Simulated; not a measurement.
# HNO2 (nitrous acid): levels of theory compared

We compute a comparison of 6 runs (UHF/STO-3G, BLYP/STO-3G, UB3LYP/STO-3G, wB97M-V/STO-3G, wB97X/STO-3G, FCI/STO-3G) of HNO2 (nitrous acid). 

The calculation is run with an electronic-structure code.

61 further runs of the same task are left out: 1 that didn't finish, 60 set aside as unsound or not needed.

**Experimental background.**

Nitrous acid has planar trans and cis conformers, which need separate calculations. For the ideal gas at 0 K, a reference work gives formation enthalpies from the elements of $-17.37 \pm 0.32$ kcal/mol (trans) and $-16.85 \pm 0.32$ kcal/mol (cis) [1]. Another compilation gives $-78.66$ and $-76.57$ kJ/mol, respectively, for the gas [2]; these fit room temperature rather than 0 K, since the thermal shift makes the formation enthalpy more negative by roughly 6 kJ/mol. Both place trans lower, by $0.52$ kcal/mol [1] and $2.09$ kJ/mol [2]. Zero-point energy makes the 0 K formation enthalpies less negative than static reaction energies, by roughly 5 kcal/mol. The total dipole moment of the gas-phase cis conformer is compiled as $1.423$ D [4].

Infrared spectra were taken at 11 K in solid argon, on material sublimed from electron-irradiated ice and redeposited with the argon; both conformers were identified by comparison with literature band positions [3]. The trans lines include the O–H stretch at $3568.4$ cm$^{-1}$, the N=O stretch at $1688.1$ cm$^{-1}$ and, as the lower member of a close pair, the N–O–H bend at $1263.8$ cm$^{-1}$ [3]. For cis, the N=O stretch lies at $1632.8$ cm$^{-1}$ and the N–O stretch at $850.2$ cm$^{-1}$ [3]. These are anharmonic fundamentals of a molecule held in a matrix. A harmonic calculation should place the O–H stretch higher, by roughly 200 cm$^{-1}$, mostly through anharmonicity, with a smaller contribution from the lowering of this mode by argon.

Sources

[1] a printed reference work, on enthalpies of formation of small gas molecules
[2] a printed reference work, on thermochemical data and chemical exergy of inorganic compounds
[3] "VIZSLA -- Versatile Ice Zigzag Sublimation Setup for Laboratory Astrochemistry" (2021, arXiv:2107.00445)
[4] a printed reference work, on electric dipole moments of small molecules

This is context; the session makes no direct comparison.

## 1. The system as given

HNO2 has 4 atoms, charge 0, and is taken as a singlet. SMILES: `O=NO`. The O3–N2 distance was set to 2.795 Å, away from the relaxed value. At this shape a bond of the SMILES string is far longer than usual.

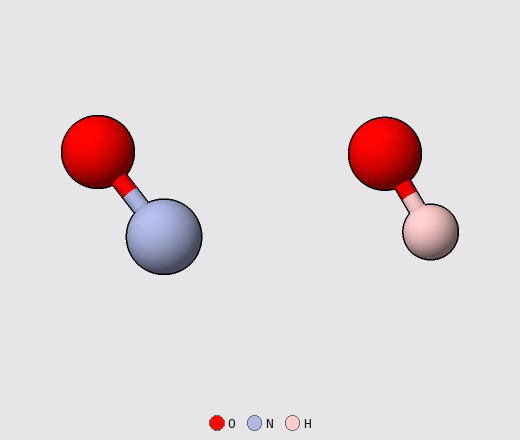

The structure, seen from a chosen angle (oxygen red, nitrogen light blue, hydrogen pink).

## 2. A single-point energy at UHF/STO-3G (run 1)

Contents of input.yaml:

```yaml
crystal:
  periodic: [false, false, false]
  atoms:
    - symbol: O
      position_ang: [1.096456, -0.806838, 2.307288]
    - symbol: "N"
      position_ang: [1.002956, -1.273468, 1.247398]
    - symbol: O
      position_ang: [-0.362650, 0.434660, -0.492650]
    - symbol: H
      position_ang: [-0.371140, -0.062490, -1.321980]
basis:
  gaussian:
    orbitals: STO-3G
magnetization:
  spin_polarized: true
  initial_magnetization: 0
hamiltonian:
  xc: hf
accuracy: high
```

Run with:

```console
$ dft run input.yaml --threads 1 --pin off --max-ram 3480MiB --events-out events.jsonl --progress --plain --runs-dir runs
```

The log of the run:

```text
Warning: RAYON_NUM_THREADS=1 ignored (pool sized by the plan → 1); use --threads N
Functional definition: HF
  name "HF"
  exchange = exact_x
  correlation = 0
257 factors; integrals over basis functions are off by at most 3.3e-8 eV
mean field evaluation 1: about -5478.3145 eV, gradient 2.0e1 eV
mean field evaluation 2: about -5478.3334 eV, gradient 2.0e1 eV
mean field evaluation 4: about -5479.8728 eV, gradient 1.5e1 eV
mean field evaluation 8: about -5481.1486 eV, gradient 1.1e1 eV
mean field evaluation 16: about -5486.8920 eV, gradient 1.6e-5 eV
mean field evaluation 32: about -5493.9038 eV, gradient 2.7e-1 eV
mean field evaluation 64: about -5492.8794 eV, gradient 6.3e0 eV
mean field evaluation 96: about -5493.8984 eV, gradient 3.0e-2 eV
mean field evaluation 128: about -5493.8442 eV, gradient 1.2e0 eV
mean field evaluation 160: about -5493.8934 eV, gradient 2.7e-1 eV
mean field evaluation 192: about -5493.7487 eV, gradient 2.8e-1 eV
mean field evaluation 224: about -5493.8159 eV, gradient 5.6e-1 eV
mean field evaluation 256: about -5493.8940 eV, gradient 2.0e-2 eV
mean field evaluation 288: about -5493.6532 eV, gradient 2.8e0 eV
mean field evaluation 320: about -5488.4144 eV, gradient 8.2e-1 eV
mean field evaluation 352: about -5479.8338 eV, gradient 1.5e1 eV
mean field evaluation 384: about -5493.9052 eV, gradient 9.3e-2 eV
mean field evaluation 416: about -5490.9480 eV, gradient 1.3e1 eV
mean field -5493.90653070 eV, -201.8973410997 hartree, gradient 2.5e-8 eV, S^2 1.271484; 5 other end points of the search recorded, 0 dependent functions left out
reference -5493.90653070 eV, -201.8973410997 hartree; 12, 12 occupied and 4, 4 virtual orbitals, 257 factors
Total energy: -5493.90653070 eV, -201.8973410997 hartree
```

Run time: 0.4 s. Hardware: 1 thread of Intel Xeon 6975P-C (Granite Rapids), shared host.

## 3. The energy at BLYP/STO-3G (run 2)

Contents of job.yaml:

```yaml
crystal:
  periodic: [false, false, false]
  atoms:
    - {symbol: O, position_ang: [1.096456, -0.806838, 2.307288]}
    - {symbol: "N", position_ang: [1.002956, -1.273468, 1.247398]}
    - {symbol: O, position_ang: [-0.362650, 0.434660, -0.492650]}
    - {symbol: H, position_ang: [-0.371140, -0.062490, -1.321980]}
basis:
  gaussian: {orbitals: STO-3G}
hamiltonian: {xc: {name: BLYP}}
accuracy: high
```

Run with:

```console
$ dft run job.yaml --threads 1 --pin off --max-ram 3480MiB --events-out events.jsonl --progress --plain --runs-dir runs
```

The log of the run:

```text
Warning: RAYON_NUM_THREADS=1 ignored (pool sized by the plan → 1); use --threads N
Functional definition: BLYP
  name "BLYP"
  parameter beta = 0.0042
  parameter a = 0.04918
  parameter b = 0.132
  parameter c = 0.2533
  parameter d = 0.349
  exchange = b88_x(beta = beta)
  correlation = lyp_c(a = a, b = b, c = c, d = d)
257 factors; integrals over basis functions are off by at most 3.3e-8 eV
mean field evaluation 1: about -5502.0217 eV, gradient 3.5e1 eV
mean field evaluation 2: about -5116.1227 eV, gradient 1.0e2 eV
mean field evaluation 4: about -5387.8557 eV, gradient 8.6e1 eV
mean field evaluation 8: about -5516.0618 eV, gradient 1.9e-1 eV
mean field evaluation 16: about -5516.0225 eV, gradient 4.1e-8 eV
mean field evaluation 32: about -5515.8624 eV, gradient 5.4e-1 eV
mean field -5516.02247780 eV, -202.7100871647 hartree, gradient 4.1e-8 eV, S^2 0.000000; 4 other end points of the search recorded, 0 dependent functions left out
reference -5516.02250824 eV, -202.7100882836 hartree; 12, 12 occupied and 4, 4 virtual orbitals, 257 factors
Total energy: -5516.02250824 eV, -202.7100882836 hartree
```

Wall time 0.93 s (1 thread of Intel Xeon 6975P-C (Granite Rapids), shared host).

## 4. A single-point energy at UB3LYP/STO-3G (run 3)

Contents of in.yaml:

```yaml
basis:
  gaussian:
    orbitals: STO-3G
crystal:
  periodic: [false, false, false]
  atoms:
    - symbol: O
      position_ang: [1.096456, -0.806838, 2.307288]
    - symbol: N
      position_ang: [1.002956, -1.273468, 1.247398]
    - symbol: O
      position_ang: [-0.362650, 0.434660, -0.492650]
    - symbol: H
      position_ang: [-0.371140, -0.062490, -1.321980]
magnetization:
  spin_polarized: true
accuracy: high
hamiltonian:
  xc: {name: B3LYP}
```

Run with:

```console
$ dft run in.yaml --threads 1 --pin off --max-ram 3480MiB --events-out events.jsonl --progress --plain --runs-dir runs
```

The log of the run:

```text
Warning: RAYON_NUM_THREADS=1 ignored (pool sized by the plan → 1); use --threads N
Functional definition: B3LYP
  name "B3LYP"
  parameter a0 = 0.2
  parameter ax = 0.72
  parameter ac = 0.81
  exchange = (1 - a0 - ax)*slater_x + ax*b88_x + a0*exact_x
  correlation = (1 - ac)*vwn_rpa_c + ac*lyp_c
257 factors; integrals over basis functions are off by at most 3.3e-8 eV
mean field evaluation 1: about -5503.8417 eV, gradient 2.2e1 eV
mean field evaluation 2: about -5123.0846 eV, gradient 7.2e1 eV
mean field evaluation 4: about -5413.5971 eV, gradient 9.0e1 eV
mean field evaluation 8: about -5506.2839 eV, gradient 1.6e1 eV
mean field evaluation 16: about -5516.1102 eV, gradient 4.5e-3 eV
mean field evaluation 32: about -5502.8496 eV, gradient 2.8e1 eV
mean field evaluation 64: about -5517.9534 eV, gradient 2.6e-1 eV
mean field -5517.95530129 eV, -202.7811171180 hartree, gradient 1.7e-8 eV, S^2 0.974011; 6 other end points of the search recorded, 0 dependent functions left out
reference -5517.95532360 eV, -202.7811179380 hartree; 12, 12 occupied and 4, 4 virtual orbitals, 257 factors
Total energy: -5517.95532360 eV, -202.7811179380 hartree
```

Run time: 3.9 s. Hardware: 1 thread of Intel Xeon 6975P-C (Granite Rapids), shared host; peak memory 0.12 GiB.

Runs 4 to 5 aren't shown in full; the table further down has their settings and results.

## 5. The energy at FCI/STO-3G (run 6)

Contents of molecule.yaml:

```yaml
basis:
  gaussian: {orbitals: STO-3G}
crystal:
  periodic: [false, false, false]
  atoms:
    - symbol: O
      position_ang: [1.096456, -0.806838, 2.307288]
    - symbol: "N"
      position_ang: [1.002956, -1.273468, 1.247398]
    - symbol: O
      position_ang: [-0.362650, 0.434660, -0.492650]
    - symbol: H
      position_ang: [-0.371140, -0.062490, -1.321980]
magnetization: {spin_polarized: false, initial_magnetization: 0}
correlation: {method: fci, frozen_orbitals: {H: 0, "N": 1, O: 1}}
accuracy: high
```

Run with:

```console
$ dft run molecule.yaml --threads 1 --pin off --max-ram 3480MiB --events-out events.jsonl --progress --plain --runs-dir runs
```

The log of the run (excerpt; [...] marks lines left out):

```text
Warning: RAYON_NUM_THREADS=1 ignored (pool sized by the plan → 1); use --threads N
[... 2 set-up lines as earlier in the session ...]
[...]
257 factors; integrals over basis functions are off by at most 3.3e-8 eV
[...]
mean field -5486.89202418 eV, -201.6395627397 hartree, gradient 1.6e-8 eV, S^2 0.000000; 6 other end points of the search recorded, 0 dependent functions left out; unrestricted orbitals would lower it
[...]
unrestricted determinant -5493.90653067 eV, -201.8973410987 hartree, S^2 1.2715
3 core orbitals not correlated: weight in the atoms' cores, before any rotation towards them, 1.000 or more for the frozen orbitals, at most 0.000 for the correlated occupied ones
reference -5486.89202418 eV, -201.6395627397 hartree; 9, 9 occupied and 4, 4 virtual orbitals, 257 factors
state -5498.12650739 eV, -202.0524223824 hartree
Total energy: -5498.12650739 eV, -202.0524223824 hartree
```

Wall time 3.9 s (1 thread of Intel Xeon 6975P-C (Granite Rapids), shared host); peak memory 0.15 GiB.

## 6. Overview of the runs

| run | level | frozen core orbitals | energy (Eh) | wall time |
| --- | --- | --- | --- | --- |
| 1 | UHF/STO-3G | – | -201.897341 | 0.4 s |
| 2 | BLYP/STO-3G | – | -202.710088 | 0.93 s |
| 3 | UB3LYP/STO-3G | – | -202.781118 | 3.9 s |
| 4 | wB97M-V/STO-3G | – | -202.700049 | 5.1 s |
| 5 | wB97X/STO-3G | – | -202.666869 | 2.1 s |
| 6 | FCI/STO-3G | 3 | -202.052422 | 3.9 s |

## 7. Outcome

```
                                          quantity          value
                               run 6: total energy  -202.05242 Eh
run 6: correlation energy (3 core orbitals frozen)     -412.9 mEh
```

What this shows: Against full CI in this basis: UHF +155.1 mEh. Totals of different functionals can't be ranked against each other. In runs 1, 2, 3, 4, 5, 6 the basis is minimal, so the values are rough. In runs 2, 4, 5 a closed-shell determinant meets a far-stretched bond, which it describes badly. Spin contamination of the reference: run 1 ⟨S²⟩ = 1.27, run 3 ⟨S²⟩ = 0.97. Where it is this large, the reference is a mixture of spin states, and values that rest on it are in doubt. All runs together took 16 s, the longest 5.1 s.
